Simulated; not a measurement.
# LaC2 (CaC2 type): from the first guess to the electronic structure

What volume does LaC2 (CaC2 type) take, and is it a metal or an insulator at this level? The pressure is brought towards zero step by step, and the electronic structure follows.

Program: an electronic-structure code. Level of theory: DFT HSE06, scalar-relativistic, plane waves, PAW (the target; the first runs use scalar-relativistic PBE). These are calculated values, not measurements.

**What was measured.**

The values concern the tetragonal CaC₂-type phase, I4/mmm, not the cubic form stable at high temperature.

Powder diffraction with Cu Kα₁ radiation gave a = 3.9323 ± 0.0006 Å and c = 6.574 ± 0.001 Å, with a conventional-cell volume of 101.65 Å³ at ambient pressure [1]. The LaC₂ was a minority phase, below about 15%, in a La₂C₃ powder, and was identified from weak extra reflections [1]. A reference work lists a = 3.934 Å and c = 6.572 Å [2], within about 0.002 Å of the powder values. Thermal expansion and zero-point motion enlarge the measured cell relative to a static calculation, by roughly a few tenths of a percent in length, which far exceeds the quoted errors.

The same reference work gives 1.28 Å for the C–C distance within the C₂ pair, and La–C distances of 2.65 Å to two carbons and 2.85 Å to eight more [2]. These suit a check of the C₂ geometry, not a test at the level of 0.01 Å.

Synchrotron powder diffraction in a diamond anvil cell at room temperature, on the same mixed-phase material, gave B₀ = 76.3 ± 9 GPa and B′ = 4.6 ± 1.5 from a Birch fit to data up to 13 GPa [1]. The two parameters are correlated in such a fit and are best compared as a pair. An error of about 12% in B₀ leaves little power to discriminate between functionals.

Compiled data put the superconducting transition at 1.66 K [3] and the formation enthalpy from the elements at −17 kcal/mol at 298.15 K [4]. The enthalpy is an old value, given to the nearest kcal/mol, and serves only as a coarse check.

Sources

[1] "Structural properties of the sesquicarbide superconductor La2C3 at high pressure" (2005, arXiv:cond-mat/0503597)
[2] a printed reference work, on crystal structures of tetragonal calcium carbide type compounds
[3] a printed reference work, on superconducting transition temperatures of compounds and alloys
[4] a printed reference work, on standard thermodynamic properties of inorganic compounds

Compared below:

From a printed reference work, data compilation, for a bulk crystal of LaC2: lattice constant a 3.934 Å; lattice constant c 6.572 Å.

The results are compared with them further down.

## (1) Starting point

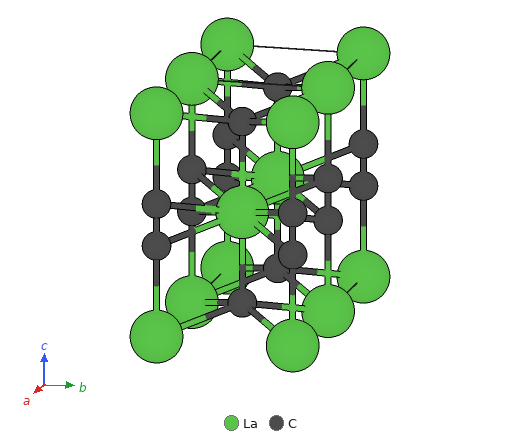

The starting structure, seen slightly off an axis (lanthanum green, carbon dark grey). 2×1×1 cells are drawn. Atoms on the faces are drawn again on the opposite ones. The cell drawn here is the conventional one.

Structure file:

```cif
data_structure
_symmetry_space_group_name_H-M 'I4/mmm'
_symmetry_Int_Tables_number 139
_cell_length_a 3.9714
_cell_length_b 3.9714
_cell_length_c 6.5134
_cell_angle_alpha 90.000
_cell_angle_beta 90.000
_cell_angle_gamma 90.000
_cell_volume 102.73
loop_
_atom_site_label
_atom_site_type_symbol
_atom_site_symmetry_multiplicity
_atom_site_Wyckoff_symbol
_atom_site_fract_x
_atom_site_fract_y
_atom_site_fract_z
_atom_site_occupancy
La1 La 2 a 0.00000 0.00000 0.00000 1
C1 C 4 e 0.00000 0.00000 0.40600 1
```

## (2) Full relaxation (PBE, 8×8×8 mesh)

input.yaml

```yaml
crystal:
  lattice:
    - [-1.9856793826, 1.9856793826, 3.2567183705]
    - [1.9856793826, -1.9856793826, 3.2567183705]
    - [1.9856793826, 1.9856793826, -3.2567183705]
  atoms:
    - { symbol: La, position: [0.0, 0.0, 0.0] }
    - { symbol: C, position: [0.406, 0.406, 0.0] }
    - { symbol: C, position: [0.594, 0.594, 0.0] }
basis:
  ecutwfc: 420
  ecutrho_ratio: 4
kpoints:
  mp_grid: { grid: [8, 8, 8] }
hamiltonian:
  xc: pbe
scf:
  occupations: { method: gaussian, width: 0.05 }
output:
  forces: true
  stress: true
  eigenvalues: true
relax:
  f_tol: 0.03
  max_steps: 60
  cell: { stress_tol: 0.3 }
```

Launch:

```
$ dft run input.yaml --threads 4 --pin off --max-ram 8192MiB --backend cpu --events-out ev --progress --plain --runs-dir out
```

Output:

```text
Warning: RAYON_NUM_THREADS=4 ignored (pool sized by the plan → 4); use --threads N
Engine: dft, aarch64-unknown-linux-gnu
Pseudopotentials: kind: paw
Pseudopotential: La, paw, valence charge 11, recommended cutoff 420 eV (normal), La.paw
Pseudopotential: C, paw, valence charge 4, recommended cutoff 420 eV (normal), C.paw
Functional definition: PBE
  parameter kappa = 0.804
  parameter beta = 0.06672455060314922
  exchange = pbe_x(kappa = kappa, mu = beta*pi^2/3)
  correlation = pbe_c(beta = beta)
Crystal: 3 atoms, lattice volume = 51.364 Å³
Basis set: ecut = 420 eV, 1007 PW (Γ), exchange–correlation on 60×60×60 points (8 copies of the dense FFT grid, shifted against one another)
Bands: 14, of which v1, the nominal top of the filled ones, is band 10 counted from 1 (9 counted from 0)
Symmetry: 16 space group operations
Space group: I4/mmm (ITA 139), of the structure as read, at distance tolerance 3.7e-5 Å
k-points: 59 of 512
Non-local potential: La, projectors of the file, l = 0: 3, l = 1: 2, l = 2: 2, l = 3: 3
Non-local potential: C, projectors of the file, l = 0: 2, l = 1: 2, l = 2: 1
PAW form: soft (Blöchl's): semilocal exchange-correlation on the pseudo side does not see the compensation charge
PAW one-centre angular grid: La, 590 points (default); XC on 64 Gauss nodes
PAW one-centre angular grid: C, 110 points (default); XC on 64 Gauss nodes
Initial density: superposition of atomic densities (neutral atoms: chi_scale 0, normalization atom), corrected by the library's trained network
Initial wavefunctions: pseudopotential atomic-orbital guess
Functional: x = pbe(κ = 0.804, μ = 0.2195149727645171), c = pbe(β = 0.06672455060314922)
SCF iter   1: F=—  HF=-6752.301775 eV  |F-HF|=—  |Δ(HF+E_count)|=         —  Δρ=3.06e-3  dr2=8.99e-3  ethr=1.77e-3  ⟨swp⟩=4.3  Hψ=3949  notcnv=0
preconditioner: auto → Kerker (q_TF=auto, 2.312 Å⁻¹)  [metal: Δε(μ)=0.031 eV  Ē_g=11.450 eV  σ=0.050 eV  W_gap=0.34  n_scr=14 (ndim 8)  ℏωp=21.4 eV  f_vac=0.000  D(μ)=1.33/eV (n_scr^D=10)]
SCF iter   2: F=—  HF=-6752.302142 eV  |F-HF|=—  |Δ(HF+E_count)|=   3.67e-4  Δρ=1.49e-3  dr2=1.88e-3  ethr=4.73e-5  ⟨swp⟩=2.5  Hψ=1916  notcnv=0  defer=25
SCF iter   3: F=—  HF=-6752.302918 eV  |F-HF|=—  |Δ(HF+E_count)|=   7.76e-4  Δρ=5.37e-4  dr2=1.94e-4  ethr=9.92e-6  ⟨swp⟩=2.0  Hψ=1189  notcnv=0  defer=25
SCF iter   4: F=—  HF=-6752.302943 eV  |F-HF|=—  |Δ(HF+E_count)|=   2.57e-5  Δρ=1.12e-4  dr2=7.71e-6  ethr=1.02e-6  ⟨swp⟩=2.4  Hψ=1299  notcnv=0  defer=25
SCF iter   5: F=—  HF=-6752.302943 eV  |F-HF|=—  |Δ(HF+E_count)|=   2.18e-7  Δρ=3.20e-5  dr2=6.99e-7  ethr=4.06e-8  ⟨swp⟩=2.7  Hψ=1327  notcnv=0  defer=25
SCF iter   6: F=-6752.302943 eV  HF=-6752.302943 eV  |F-HF|=1.45e-8  |Δ(HF+E_count)|=   2.90e-7  Δρ=7.68e-6  dr2=3.59e-8  ethr=5.26e-10  ⟨swp⟩=7.5  Hψ=4376  notcnv=0
SCF 1 converged in 6 iterations: F = -6752.302943 eV  dr2 = 3.59e-8
relax step   1: F+E_penalty+E_count = -6752.30294346 eV  Δ(F+E_penalty+E_count) = +0.000e0 eV  max|allowed force component| = 5.134e0 eV/Å  Δτ_max = 0.0000 Å  P = +6.217 GPa  Ω = 51.364 Å³  (6 SCF iters, dr2 threshold 1.00e-7 eV, accepted)
Crystal: 3 atoms, lattice volume = 50.664 Å³
Initial density: handed on by an earlier stage of this run
Initial wavefunctions: those handed on with the density
iter 1 solved again at ethr=2.56e-4 eV; its pass at ethr=3.10e-3 eV (dr2=4.86e-2 eV) is discarded
SCF iter   1: F=—  HF=-6752.474767 eV  |F-HF|=—  |Δ(HF+E_count)|=         —  Δρ=1.07e-2  dr2=4.76e-2  ethr=2.56e-4  ⟨swp⟩=1.1  Hψ=7434  notcnv=0
preconditioner: auto → Kerker (q_TF=auto, 2.317 Å⁻¹)  [metal: Δε(μ)=0.032 eV  Ē_g=11.255 eV  σ=0.050 eV  W_gap=0.35  n_scr=14 (ndim 8)  ℏωp=21.5 eV  f_vac=0.000  D(μ)=0.93/eV (n_scr^D=0)]
SCF iter   2: F=—  HF=-6752.462784 eV  |F-HF|=—  |Δ(HF+E_count)|=   1.20e-2  Δρ=4.87e-3  dr2=7.56e-3  ethr=2.50e-4  ⟨swp⟩=2.2  Hψ=1323  notcnv=0
SCF iter   3: F=—  HF=-6752.460238 eV  |F-HF|=—  |Δ(HF+E_count)|=   2.55e-3  Δρ=6.62e-4  dr2=1.13e-4  ethr=3.98e-5  ⟨swp⟩=2.1  Hψ=1421  notcnv=0
SCF iter   4: F=—  HF=-6752.460206 eV  |F-HF|=—  |Δ(HF+E_count)|=   3.14e-5  Δρ=1.18e-4  dr2=7.89e-6  ethr=5.92e-7  ⟨swp⟩=2.1  Hψ=1184  notcnv=0
SCF iter   5: F=—  HF=-6752.460206 eV  |F-HF|=—  |Δ(HF+E_count)|=   6.70e-8  Δρ=2.44e-5  dr2=4.10e-7  ethr=4.15e-8  ⟨swp⟩=2.5  Hψ=1313  notcnv=0
SCF iter   6: F=-6752.460206 eV  HF=-6752.460206 eV  |F-HF|=2.81e-9  |Δ(HF+E_count)|=   8.54e-8  Δρ=5.15e-6  dr2=1.41e-8  ethr=1.58e-9  ⟨swp⟩=6.1  Hψ=4201  notcnv=0
SCF 2 converged in 6 iterations: F = -6752.460206 eV  dr2 = 1.41e-8
relax step   2: F+E_penalty+E_count = -6752.46020649 eV  Δ(F+E_penalty+E_count) = -1.573e-1 eV  max|allowed force component| = 1.101e0 eV/Å  Δτ_max = 0.0197 Å  P = +2.311 GPa  Ω = 50.664 Å³  energy of the carried Pulay correction = +9.177e-4 eV  (6 SCF iters, dr2 threshold 3.00e-7 eV, accepted)
Crystal: 3 atoms, lattice volume = 52.448 Å³
Basis set: ecut = 420 eV, 1023 PW (Γ), exchange–correlation on 60×60×60 points (8 copies of the dense FFT grid, shifted against one another)
iter 1 solved again at ethr=1.90e-4 eV; its pass at ethr=3.10e-3 eV (dr2=3.61e-2 eV) is discarded
SCF iter   1: F=—  HF=-6752.473858 eV  |F-HF|=—  |Δ(HF+E_count)|=         —  Δρ=6.79e-3  dr2=3.54e-2  ethr=1.90e-4  ⟨swp⟩=1.0  Hψ=7437  notcnv=0
preconditioner: auto → Kerker (q_TF=auto, 2.304 Å⁻¹)  [metal: Δε(μ)=0.040 eV  Ē_g=11.150 eV  σ=0.050 eV  W_gap=0.41  n_scr=14 (ndim 8)  ℏωp=21.1 eV  f_vac=0.000  D(μ)=0.82/eV (n_scr^D=0)]
SCF iter   2: F=—  HF=-6752.464790 eV  |F-HF|=—  |Δ(HF+E_count)|=   9.07e-3  Δρ=2.63e-3  dr2=5.28e-3  ethr=1.87e-4  ⟨swp⟩=2.2  Hψ=1317  notcnv=0
SCF iter   3: F=—  HF=-6752.463061 eV  |F-HF|=—  |Δ(HF+E_count)|=   1.73e-3  Δρ=5.74e-4  dr2=2.69e-4  ethr=2.78e-5  ⟨swp⟩=2.2  Hψ=1342  notcnv=0
SCF iter   4: F=—  HF=-6752.462984 eV  |F-HF|=—  |Δ(HF+E_count)|=   7.72e-5  Δρ=1.56e-4  dr2=2.15e-5  ethr=1.42e-6  ⟨swp⟩=2.0  Hψ=1366  notcnv=0
SCF iter   5: F=—  HF=-6752.462982 eV  |F-HF|=—  |Δ(HF+E_count)|=   1.46e-6  Δρ=3.40e-5  dr2=6.26e-7  ethr=1.13e-7  ⟨swp⟩=2.3  Hψ=1186  notcnv=0
SCF iter   6: F=-6752.462983 eV  HF=-6752.462983 eV  |F-HF|=3.44e-8  |Δ(HF+E_count)|=   3.92e-7  Δρ=1.00e-5  dr2=5.55e-8  ethr=1.58e-9  ⟨swp⟩=6.2  Hψ=4340  notcnv=0
SCF 3 converged in 6 iterations: F = -6752.462983 eV  dr2 = 5.55e-8
relax step   3: F+E_penalty+E_count = -6752.46298277 eV  Δ(F+E_penalty+E_count) = -2.776e-3 eV  max|allowed force component| = 7.349e-2 eV/Å  Δτ_max = 0.0106 Å  P = -1.624 GPa  Ω = 52.448 Å³  energy of the carried Pulay correction = -1.397e-3 eV  (6 SCF iters, dr2 threshold 3.00e-7 eV, accepted)
Crystal: 3 atoms, lattice volume = 51.392 Å³
iter 1 solved again at ethr=2.16e-5 eV; its pass at ethr=3.10e-3 eV (dr2=4.11e-3 eV) is discarded
SCF iter   1: F=—  HF=-6752.473513 eV  |F-HF|=—  |Δ(HF+E_count)|=         —  Δρ=2.19e-3  dr2=3.94e-3  ethr=2.16e-5  ⟨swp⟩=1.6  Hψ=7395  notcnv=0
preconditioner: auto → none  [insulator: Δε(μ)=0.059 eV  Ē_g=11.296 eV  σ=0.050 eV  W_gap=0.55  n_scr=14 (ndim 8)  ℏωp=21.4 eV  f_vac=0.000  D(μ)=0.86/eV (n_scr^D=0)  ε∞_Penn≈4.6]
SCF iter   2: F=—  HF=-6752.472645 eV  |F-HF|=—  |Δ(HF+E_count)|=   8.68e-4  Δρ=1.04e-3  dr2=9.74e-4  ethr=2.07e-5  ⟨swp⟩=2.1  Hψ=1403  notcnv=0
SCF iter   3: F=—  HF=-6752.472378 eV  |F-HF|=—  |Δ(HF+E_count)|=   2.67e-4  Δρ=3.13e-4  dr2=2.80e-5  ethr=5.13e-6  ⟨swp⟩=2.0  Hψ=1318  notcnv=0
SCF iter   4: F=—  HF=-6752.472379 eV  |F-HF|=—  |Δ(HF+E_count)|=   9.71e-7  Δρ=1.11e-4  dr2=2.38e-6  ethr=1.47e-7  ⟨swp⟩=2.0  Hψ=1110  notcnv=0
SCF iter   5: F=-6752.472381 eV  HF=-6752.472381 eV  |F-HF|=2.03e-8  |Δ(HF+E_count)|=   1.75e-6  Δρ=8.17e-6  dr2=2.15e-8  ethr=1.58e-9  ⟨swp⟩=6.6  Hψ=4527  notcnv=0
SCF 4 converged in 5 iterations: F = -6752.472381 eV  dr2 = 2.15e-8
relax step   4: F+E_penalty+E_count = -6752.47238077 eV  Δ(F+E_penalty+E_count) = -9.398e-3 eV  max|allowed force component| = 3.841e-2 eV/Å  Δτ_max = 0.0011 Å  P = -0.021 GPa  Ω = 51.392 Å³  energy of the carried Pulay correction = -3.714e-5 eV  (5 SCF iters, dr2 threshold 3.00e-7 eV, accepted)
Crystal: 3 atoms, lattice volume = 51.330 Å³
iter 1 solved again at ethr=2.72e-8 eV; its pass at ethr=3.10e-3 eV (dr2=5.17e-6 eV) is discarded
SCF iter   1: F=—  HF=-6752.472518 eV  |F-HF|=—  |Δ(HF+E_count)|=         —  Δρ=1.24e-4  dr2=5.94e-6  ethr=2.72e-8  ⟨swp⟩=2.8  Hψ=7294  notcnv=0
preconditioner: auto → none  [insulator: Δε(μ)=0.061 eV  Ē_g=11.270 eV  σ=0.050 eV  W_gap=0.57  n_scr=14 (ndim 8)  ℏωp=21.4 eV  f_vac=0.000  D(μ)=0.87/eV (n_scr^D=0)  ε∞_Penn≈4.6]
SCF iter   2: F=—  HF=-6752.472514 eV  |F-HF|=—  |Δ(HF+E_count)|=   4.62e-6  Δρ=5.87e-5  dr2=9.96e-7  ethr=2.72e-8  ⟨swp⟩=2.0  Hψ=1105  notcnv=0
SCF iter   3: F=—  HF=-6752.472514 eV  |F-HF|=—  |Δ(HF+E_count)|=   4.99e-8  Δρ=2.91e-5  dr2=3.51e-7  ethr=5.24e-9  ⟨swp⟩=2.0  Hψ=1155  notcnv=0
SCF iter   4: F=-6752.472514 eV  HF=-6752.472514 eV  |F-HF|=4.71e-9  |Δ(HF+E_count)|=   3.44e-8  Δρ=6.08e-6  dr2=7.90e-9  ethr=4.85e-10  ⟨swp⟩=3.1  Hψ=3431  notcnv=0
SCF 5 converged in 4 iterations: F = -6752.472514 eV  dr2 = 7.90e-9
relax step   5: F+E_penalty+E_count = -6752.47251373 eV  Δ(F+E_penalty+E_count) = -1.330e-4 eV  max|allowed force component| = 6.496e-3 eV/Å  Δτ_max = 0.0001 Å  P = +0.020 GPa  Ω = 51.330 Å³  energy of the carried Pulay correction = +4.423e-5 eV  (4 SCF iters, dr2 threshold 9.22e-8 eV, accepted)
Initial wavefunctions: pseudopotential atomic-orbital guess (no wavefunctions were taken with the density)
iter 1 solved again at ethr=1.61e-7 eV; its pass at ethr=3.10e-3 eV (dr2=3.07e-5 eV) is discarded
SCF iter   1: F=—  HF=-6752.472460 eV  |F-HF|=—  |Δ(HF+E_count)|=         —  Δρ=3.39e-5  dr2=5.98e-8  ethr=1.61e-7  ⟨swp⟩=3.8  Hψ=6581  notcnv=0
preconditioner: auto → none  [insulator: Δε(μ)=0.061 eV  Ē_g=11.269 eV  σ=0.050 eV  W_gap=0.57  n_scr=14 (ndim 8)  ℏωp=21.4 eV  f_vac=0.000  D(μ)=0.86/eV (n_scr^D=0)  ε∞_Penn≈4.6]
SCF iter   2: F=—  HF=-6752.472458 eV  |F-HF|=—  |Δ(HF+E_count)|=   2.33e-6  Δρ=1.73e-5  dr2=1.58e-8  ethr=3.15e-10  ⟨swp⟩=2.5  Hψ=1312  notcnv=0
SCF iter   3: F=—  HF=-6752.472458 eV  |F-HF|=—  |Δ(HF+E_count)|=   1.26e-7  Δρ=3.20e-6  dr2=8.47e-9  ethr=8.32e-11  ⟨swp⟩=2.0  Hψ=1291  notcnv=0
SCF iter   4: F=-6752.472458 eV  HF=-6752.472458 eV  |F-HF|=1.46e-11  |Δ(HF+E_count)|=   1.77e-9  Δρ=4.38e-7  dr2=6.41e-11  ethr=5.68e-12  ⟨swp⟩=3.6  Hψ=3423  notcnv=0
SCF 6 converged in 4 iterations: F = -6752.472458 eV  dr2 = 6.41e-11
relax step   6: F+E_penalty+E_count = -6752.47245777 eV  Δ(F+E_penalty+E_count) = +5.596e-5 eV  max|allowed force component| = 5.755e-3 eV/Å  Δτ_max = 0.0000 Å  P = +0.003 GPa  Ω = 51.330 Å³  stress off target by 2.89e-2 GPa  SCF on the basis re-selected at this cell (its energy is not comparable with the rows above)  (4 SCF iters)
basis re-selected at this cell: Δ(F+E_penalty+E_count) = +5.596e-5 eV, ΔP = -0.017 GPa vs the last step (what re-selecting the basis moved, of the pressure what is left beyond the Pulay correction that the steps carried, after the strain that the cell walked since its last selection, with what the two solves' SCF thresholds leave and, on support functions, any second-order correction that the steps lacked; it is no measure of the basis error at this ecutwfc). This SCF's stress stands 2.89e-2 GPa from its target on what of the cell is left free (relax.cell.stress_tol is 3.00e-1 GPa) and its largest allowed force component is 5.76e-3 eV/Å (relax.f_tol is 3.00e-2 eV/Å): within both
SCF converged after 4 iterations
Free energy (F): -6752.472458 eV
Harris-Foulkes:  -6752.472458 eV  (|F-HF|=1.46e-11)
Internal energy: -6752.471379 eV  (E = F + TS)
E sigma→0 (E₀):  -6752.471918 eV
Entropy (-TS):   -0.001079 eV (-0.360 meV/atom)
Fermi energy:    10.348773 eV
--- Per-component energies (eV) ---
  E_band       = -29.684718
  E_kinetic    = 364.926928
  E_local      = -515.255766  (includes V_loc(G=0)·N_el)
  E_nonlocal   = 151.703431
  E_hartree    = 155.127844
  E_xc         = -234.226424
  E_vxc        = -264.830782  (∫ρ·V_xc dr)
  E_paw        = -5614.514864  (= ΣΔE_a)
  E_vpaw       = -76.484193  (= ΣTr[D̂ρ^β])
  E_aug_tail   = 0.000013  (compensation charges beyond the density's cutoff)
  E_ewald      = -1060.232541
  E_smearing   = -0.001079  (= −TS)
  E_closure    = 0.000000  (closes the sum)
  Σ components = -6752.472458   (vs F -6752.472458, Δ=0.00e0)
--- Forces (eV/Å), atoms counted from 1 ---
  atom   1  La    -0.00000000     0.00000000    -0.00000000
  atom   2  C      0.00000000    -0.00000000    -0.00575520
  atom   3  C     -0.00000000    -0.00000000     0.00575520
  max |Σ_I F_I| component: 7.63e-17 eV/Å
--- Stress (GPa, compression-positive) ---
       -0.009473       0.000000       0.000000
        0.000000      -0.009473      -0.000000
        0.000000      -0.000000       0.028944
  P = ⅓ Tr σ = 0.0033 GPa (0.033 kbar)
--- Band table (eV; the first three rows and the last of 59) ---
  k-point 0: bands = ["-22.1873", "-5.7215", "-5.7215", "-5.5773", "-4.3902", "5.3494", "5.5687", "7.1494", "7.1494", "10.2609", "10.2609", "10.9583", "12.1818", "12.7663"]
  k-point 1: bands = ["-22.1706", "-6.1173", "-5.7875", "-5.6079", "-3.9257", "5.2405", "5.5848", "6.5281", "7.0895", "9.7793", "10.8559", "11.4716", "12.4021", "12.7026"]
  k-point 2: bands = ["-22.1304", "-6.4988", "-5.9433", "-5.6833", "-3.6150", "5.1266", "5.5181", "6.3702", "7.0745", "8.9719", "11.9417", "12.2221", "12.5454", "12.6397"]
  k-point 58: bands = ["-22.1279", "-6.2760", "-5.8760", "-5.8760", "-4.3039", "4.8638", "6.9602", "6.9602", "7.6263", "9.7039", "12.5604", "12.5805", "12.6199", "12.6199"]
--- Relaxed structure (5 steps of the walk, 5 accepted, 1 SCFs on fresh bases) ---
  F+E_penalty+E_count = -6752.47245777 eV   max|allowed force component| = 5.755e-3 eV/Å   (the final SCF, on the basis selected at the relaxed cell)
  cell:  # Å, volume = 51.3300 Å³
    - [-1.976021630531872, 1.976021630531872, 3.286456578329322]
    - [1.976021630531872, -1.976021630531872, 3.286456578329322]
    - [1.976021630531872, 1.976021630531872, -3.286456578329322]
  atoms:
    - { symbol: La, position: [2.2194164987397994e-20, 2.2194164987397937e-20, -6.819678463771723e-35] }
    - { symbol: C, position: [0.4015119542251017, 0.4015119542251017, -4.620530056548916e-36] }
    - { symbol: C, position: [0.5984880457748983, 0.5984880457748983, 2.545227652914939e-35] }
```

It took 4.8 s on 4 threads of Arm Neoverse V2, shared host; peak memory 0.39 GiB.

The steps of the relaxation:

```
step  energy from step 1 (meV/atom)  largest force component (eV/Å)  pressure (GPa)  volume (Å³/atom)
   1                            0.0                           5.134            6.22            17.121
   2                          -52.4                           1.101            2.31            16.888
   3                          -53.3                           0.073           -1.62            17.483
   4                          -56.5                           0.038           -0.02            17.131
   5                          -56.5                           0.006            0.02            17.110
   6                          -56.5                           0.006            0.00            17.110
```

Step 1 is the start. Step 6 repeats the geometry before it on a plane-wave basis chosen anew for the final cell, which leaves the energy as it was. The run keeps the 16 symmetry operations that it found, so it can't reach a distortion that breaks them.

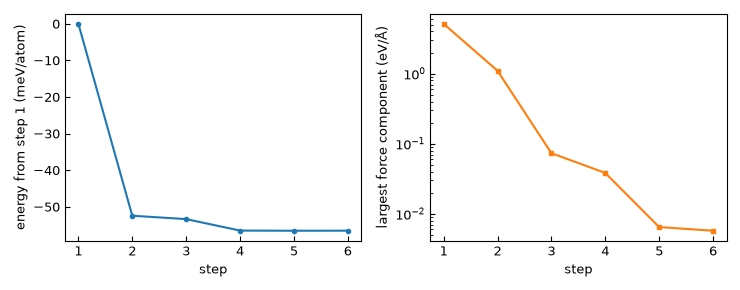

Energy and largest force along the relaxation.

This gives: volume 17.110 Å³/atom, pressure 0.00 GPa, a metal on this mesh.

[end of part 1 of 3]
